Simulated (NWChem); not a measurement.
**One shape, several levels: Br2 (SMILES BrBr)**

We compute a comparison of 5 runs (B3LYP/aug-cc-pVTZ, M06-2X/aug-cc-pVTZ, PBE/aug-cc-pVTZ, PBE0/aug-cc-pVTZ, r2SCAN/aug-cc-pVTZ) of Br2. 

The calculation is run with NWChem 7.3.0.

**Experimental background.**

Measured properties of the free Br₂ molecule

All values concern gaseous Br₂, and all except those from [15] are compiled in reference works. The equilibrium bond length of the ground state, from molecular spectroscopy, is 228.10 pm [2]. The rotational constants are Bₑ = 0.082107 cm⁻¹ and B₀ = 0.081948 cm⁻¹ [6]. For ⁷⁹Br₂ the harmonic wavenumber ωₑ is 325.321 cm⁻¹ from molecular spectroscopy [2] and 325.26 ± 0.1 cm⁻¹ from resonance Raman scattering of the gas [7]. Another compiled harmonic value is 323.2 cm⁻¹ [8]. The isotopologue matters at this level, since ωₑ of ⁷⁹Br⁸¹Br lies about 2 cm⁻¹ below that of ⁷⁹Br₂.

The spectroscopic dissociation energy D₀ is 1.9707 eV [2]. Spin-orbit coupling stabilises the separated atoms more than the molecule and lowers this energy by roughly 0.3 eV, which is decisive for a calculation that omits it; zero-point motion takes off a further 0.02 eV. At 298 K the bond dissociation energy is given as 46.1 kcal/mol [1] and 193 kJ/mol [3], which agree after conversion.

The formation enthalpy of the gas is 30.91 kJ/mol at 298 K, relative to liquid bromine [4], and 10.922 ± 0.03 kcal/mol at 0 K [5], where the stable element is solid. Both therefore include the cohesion of a condensed phase.

The first ionisation potential is 10.52 eV [12], and the average dipole polarizability is 7.02 × 10⁻²⁴ cm³ [11].

Two Rydberg states were reached from the ground state by (2+1) REMPI in a supersonic jet in helium, at a rotational temperature of about 25 K. The v = 1 level of [²Π₁/₂]c 5d; 0g⁺ was excited at a two-photon energy of about 81405 cm⁻¹ [15]. For the v = 2 level of [²Π₃/₂]c 6d; 0g⁺ the one-photon energy was 40666.5 cm⁻¹ [15], and the transition takes two such photons. These are energies of single vibronic levels, not vertical excitation energies.

Two other bond lengths are 2.284 Å [10] and an average length of 2.286 Å [9]; the equilibrium length above is the one to compare with a calculated energy minimum.

The electron affinity is less certain. It is given as 2.6 eV [14] and 2.53 eV [13], the latter an older value that later measurements place slightly lower.

An absorption maximum of 483 nm is given for ⁷⁹Br₂ [7]. It belongs to the ³Π(0u⁺) component and is not the maximum of the visible band as a whole, which lies near 415 nm.

Sources

[1] a printed reference work, on bond dissociation energies of gaseous molecules
[2] a printed reference work, on vibration-rotation spectra and constants of diatomic molecules
[3] a printed reference work, on chemical bond energies of small molecules
[4] a printed reference work, on standard thermodynamic data and third law
[5] a printed reference work, on enthalpies of formation of small gas molecules
[6] a printed reference work, on rotational constants and moments of inertia of molecules
[7] a printed reference work, on resonance Raman spectroscopy of diatomic species
[8] a printed reference work, on vibrational spectra and constants of diatomic molecules
[9] a printed reference work, on bond lengths and bond energies of small molecules
[10] a printed reference work, on preparation and properties of halogen fluorides
[11] a printed reference work, on average electric dipole polarizabilities of molecules
[12] a printed reference work, on ionic radii, ionisation potentials and electron affinities
[13] a printed reference work, on electron affinities and ionization energies of molecules
[14] a printed reference work, on molecular dipole moments, polarizabilities and electron affinities
[15] "Predissociation Dynamics of Br2 in the [2Π1/2]c5d; 0g+ and [2Π3/2]c6d; 0g+ Rydberg States by Velocity Map Imaging Study" (2022, doi:10.1021/acsomega.2c02921)

This is context; the session makes no direct comparison.

## (1) The molecule

Br2: 2 atoms, total charge 0, spin state singlet. SMILES: `BrBr`. Geometry: relaxed at PBE0-D4/def2-TZVP.

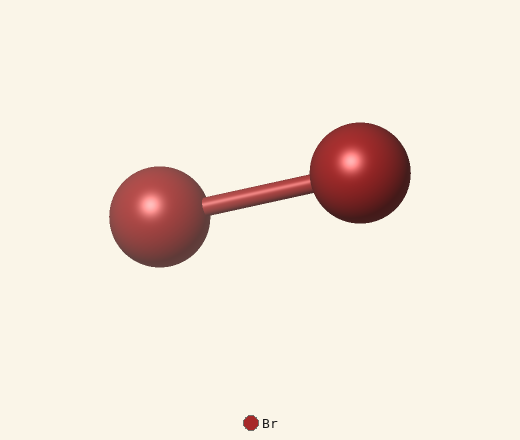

The structure, seen from a chosen angle (bromine red).

## (2) Energy and gradient at B3LYP/aug-cc-pVTZ (run 1)

Input file br2.nw:

```
start br2
memory 2200 mb
geometry units angstroms noautosym nocenter noautoz
  Br     0.972980    -0.325390     0.498520
  Br    -0.972980     0.325390    -0.498520
end
basis spherical bse
  Br library aug-cc-pVTZ
end
dft
  xc b3lyp
  grid fine
  convergence energy 1e-08
  maxiter 100
  mulliken
end
task dft gradient
```

The run is started by

```sh
$ nwchem br2.nw > br2.out
```

The log of the run:

```text
[...]
          Wavefunction type:  closed shell.
          No. of atoms     :     2
          No. of electrons :    70
[...]
          Charge           :     0
          Spin multiplicity:     1
[...]
          AO basis - number of functions:   118
[...]
              XC Information
              --------------
                         B3LYP Method XC Potential
                     Hartree-Fock (Exact) Exchange  0.200
                        Slater Exchange Functional  0.800 local
                    Becke 1988 Exchange Functional  0.720 non-local
              Lee-Yang-Parr Correlation Functional  0.810
                  VWN I RPA Correlation Functional  0.190 local
[...]
 d= 0,ls=0.0,diis     1  -5148.4209226982 -5.43D+03  4.24D-03  7.16D-01    56.4
[...]
 d= 0,ls=0.0,diis     8  -5148.4535882237  7.28D-12  7.75D-09  6.27D-13   291.5
         Total DFT energy =    -5148.453588223748
      One electron energy =    -7729.894389465520
           Coulomb energy =     2479.955825253096
    Exchange-Corr. energy =     -182.668801438813
 Nuclear repulsion energy =      284.153777427490
[...]
  wavefunction    = closed shell
                         DFT ENERGY GRADIENTS
    atom               coordinates                        gradient
                 x          y          z           x          y          z
   1 Br      1.838666  -0.614898   0.942066   -0.008892   0.002974  -0.004556
   2 Br     -1.838666   0.614898  -0.942066    0.008892  -0.002974   0.004556
[...]
```

Run time: 7 min. Hardware: 1 thread of Intel Xeon Platinum 8559C (Emerald Rapids), shared host; peak memory 0.15 GiB.

## (3) Energy and forces at M06-2X/aug-cc-pVTZ (run 2)

Input file input.nw:

```
start input
memory stack 880 mb heap 220 mb global 1100 mb

geometry units angstroms noautosym nocenter noautoz
   Br    0.972980   -0.325390    0.498520
   Br   -0.972980    0.325390   -0.498520
end

basis spherical bse
   * library aug-cc-pVTZ
end

dft
   xc m06-2x
   grid fine
   convergence energy 1e-08
   iterations 100
   mulliken
end

task dft gradient
```

The run is started by

```sh
$ nwchem input.nw > input.out
```

The log of the run:

```text
[...]
          Wavefunction type:  closed shell.
          No. of atoms     :     2
          No. of electrons :    70
[...]
          Charge           :     0
          Spin multiplicity:     1
[...]
          AO basis - number of functions:   118
[...]
              XC Information
              --------------
                       M06-2X Method XC Functional
                     Hartree-Fock (Exact) Exchange  0.540
                        M06-2X Exchange Functional  1.000
                      M06-2X Correlation Potential  1.000
[...]
 d= 0,ls=0.0,diis     1  -5148.4540637007 -5.43D+03  3.62D-03  6.55D-01    70.1
[...]
 d= 0,ls=0.0,diis     7  -5148.4713556263 -9.10D-09  5.91D-07  3.85D-09   293.2
         Total DFT energy =    -5148.471355626273
      One electron energy =    -7730.845692493301
           Coulomb energy =     2481.009863009120
    Exchange-Corr. energy =     -182.789303569584
 Nuclear repulsion energy =      284.153777427490
[...]
      Total Density - Mulliken Population Analysis
     ---------------------------------------------
    Atom       Charge   Shell Charges
 -----------   ------   -------------------------------------------------------
    1 Br  35    35.00   2.00  2.01  1.85  0.41  1.21  0.51  0.00  6.00  5.83  1.15  2.85  1.11  0.01  9.68  0.32  0.05 -0.00  0.01  0.01
    2 Br  35    35.00   2.00  2.01  1.85  0.41  1.21  0.51  0.00  6.00  5.83  1.15  2.85  1.11  0.01  9.68  0.32  0.05 -0.00  0.01  0.01
[...]
  wavefunction    = closed shell
                         DFT ENERGY GRADIENTS
    atom               coordinates                        gradient
                 x          y          z           x          y          z
   1 Br      1.838666  -0.614898   0.942066   -0.000667   0.000223  -0.000342
   2 Br     -1.838666   0.614898  -0.942066    0.000667  -0.000223   0.000342
[...]
```

Run time: 7.3 min. Hardware: 1 thread of Intel Xeon Platinum 8559C (Emerald Rapids), shared host; peak memory 0.15 GiB.

Run 3 isn't shown in full; the table further down has it.

## (4) Energy and gradient at PBE0/aug-cc-pVTZ (run 4)

Input file geom.nw:

```
start geom
memory 2200 mb
charge 0
geometry units bohr noautosym nocenter noautoz
Br   1.83866572  -0.61489798   0.94206627
Br  -1.83866572   0.61489798  -0.94206627
end
basis "ao basis" spherical bse
Br library aug-cc-pVTZ
end
dft
xc pbe0
grid fine
convergence energy 1e-08
iterations 100
mulliken
noprint "final vectors analysis"
end
task dft gradient
```

The run is started by

```sh
$ nwchem geom.nw > geom.out
```

The log of the run:

```text
[...]
          Wavefunction type:  closed shell.
          No. of atoms     :     2
          No. of electrons :    70
[...]
          Charge           :     0
          Spin multiplicity:     1
[...]
          AO basis - number of functions:   118
[...]
              XC Information
              --------------
                         PBE0 Method XC Functional
                     Hartree-Fock (Exact) Exchange  0.250
          PerdewBurkeErnzerhof Exchange Functional  0.750
            Perdew 1991 LDA Correlation Functional  1.000 local
           PerdewBurkeErnz. Correlation Functional  1.000 non-local
[...]
 d= 0,ls=0.0,diis     1  -5147.7740612501 -5.43D+03  3.99D-03  5.45D-01    66.2
[...]
 d= 0,ls=0.0,diis     7  -5147.8007542669 -6.18D-09  7.91D-08  1.61D-10   285.1
         Total DFT energy =    -5147.800754266928
      One electron energy =    -7730.196409289792
           Coulomb energy =     2480.283110224474
    Exchange-Corr. energy =     -182.041212708386
 Nuclear repulsion energy =      284.153757506776
[...]
  wavefunction    = closed shell
                         DFT ENERGY GRADIENTS
    atom               coordinates                        gradient
                 x          y          z           x          y          z
   1 Br      1.838666  -0.614898   0.942066   -0.000014   0.000005  -0.000007
   2 Br     -1.838666   0.614898  -0.942066    0.000014  -0.000005   0.000007
[...]
```

Run time: 6.7 min. Hardware: 1 thread of Intel Xeon Platinum 8559C (Emerald Rapids), shared host; peak memory 0.15 GiB.

## (5) Energy and gradient at r2SCAN/aug-cc-pVTZ (run 5)

Input file struct.xyz:

```xyz
2

Br     0.972980    -0.325390     0.498520
Br    -0.972980     0.325390    -0.498520
```

Input file struct.nw:

```
start struct
memory stack 880 mb heap 220 mb global 1100 mb
geometry units angstrom noautosym nocenter noautoz
  load format xyz struct.xyz
end
basis spherical bse
  * library aug-cc-pVTZ
end
dft
  xc r2scan
  grid fine
  convergence energy 1e-08
  iterations 100
  mulliken
  noprint "final vectors analysis"
end
task dft gradient
```

The run is started by

```sh
$ nwchem struct.nw > struct.out
```

The log of the run:

```text
[...]
          Wavefunction type:  closed shell.
          No. of atoms     :     2
          No. of electrons :    70
[...]
          Charge           :     0
          Spin multiplicity:     1
[...]
          AO basis - number of functions:   118
[...]
              XC Information
              --------------
                      r^2SCAN Method XC Functional
               r^2SCAN metaGGA Exchange Functional  1.000
                     r^2SCAN Correlation Potential  1.000
[...]
 d= 0,ls=0.0,diis     1  -5148.3319980833 -5.43D+03  4.51D-03  6.71D-01    68.3
[...]
 d= 0,ls=0.0,diis     7  -5148.3627103917 -5.09D-09  1.69D-07  7.70D-10   328.3
         Total DFT energy =    -5148.362710391702
      One electron energy =    -7730.149782265033
           Coulomb energy =     2480.227419473563
    Exchange-Corr. energy =     -182.594125027723
 Nuclear repulsion energy =      284.153777427491
[...]
      Total Density - Mulliken Population Analysis
     ---------------------------------------------
    Atom       Charge   Shell Charges
 -----------   ------   -------------------------------------------------------
    1 Br  35    35.00   2.00  2.01  1.92  0.44  1.10  0.55  0.01  6.00  5.83  1.21  2.80  1.06  0.00  9.64  0.37  0.06 -0.01  0.01  0.00
    2 Br  35    35.00   2.00  2.01  1.92  0.44  1.10  0.55  0.01  6.00  5.83  1.21  2.80  1.06  0.00  9.64  0.37  0.06 -0.01  0.01  0.00
[...]
  wavefunction    = closed shell
                         DFT ENERGY GRADIENTS
    atom               coordinates                        gradient
                 x          y          z           x          y          z
   1 Br      1.838666  -0.614898   0.942066   -0.003713   0.001242  -0.001902
   2 Br     -1.838666   0.614898  -0.942066    0.003713  -0.001242   0.001902
[...]
```

Wall time 7.5 min (1 thread of Intel Xeon Platinum 8559C (Emerald Rapids), shared host); peak memory 0.15 GiB.

## (6) All runs side by side

| run | level | energy (Eh) | dipole moment (D) | HOMO energy (eV) | LUMO energy (eV) | wall time |
| --- | --- | --- | --- | --- | --- | --- |
| 1 | B3LYP/aug-cc-pVTZ | -5148.453588 | 0.00 | -7.87 | -3.81 | 7 min |
| 2 | M06-2X/aug-cc-pVTZ | -5148.471356 | 0.00 | -9.32 | -2.60 | 7.3 min |
| 3 | PBE/aug-cc-pVTZ | -5147.626106 | 0.00 | -6.85 | -4.47 | 5.5 min |
| 4 | PBE0/aug-cc-pVTZ | -5147.800754 | 0.00 | – | – | 6.7 min |
| 5 | r2SCAN/aug-cc-pVTZ | -5148.362710 | 0.00 | – | – | 7.5 min |

## (7) What came out

| quantity | value |
| --- | --- |
| run 5: total energy | -5148.36271 Eh |
| run 5: dipole moment | 0.00 D |
| run 5: largest force on an atom | 0.224 eV/Å |

Over runs 1, 2, 3 the HOMO–LUMO gap runs from 2.37 eV (PBE/aug-cc-pVTZ) to 6.72 eV (M06-2X/aug-cc-pVTZ). Totals of different functionals can't be ranked against each other. All runs together took 34 min, the longest 7.5 min.
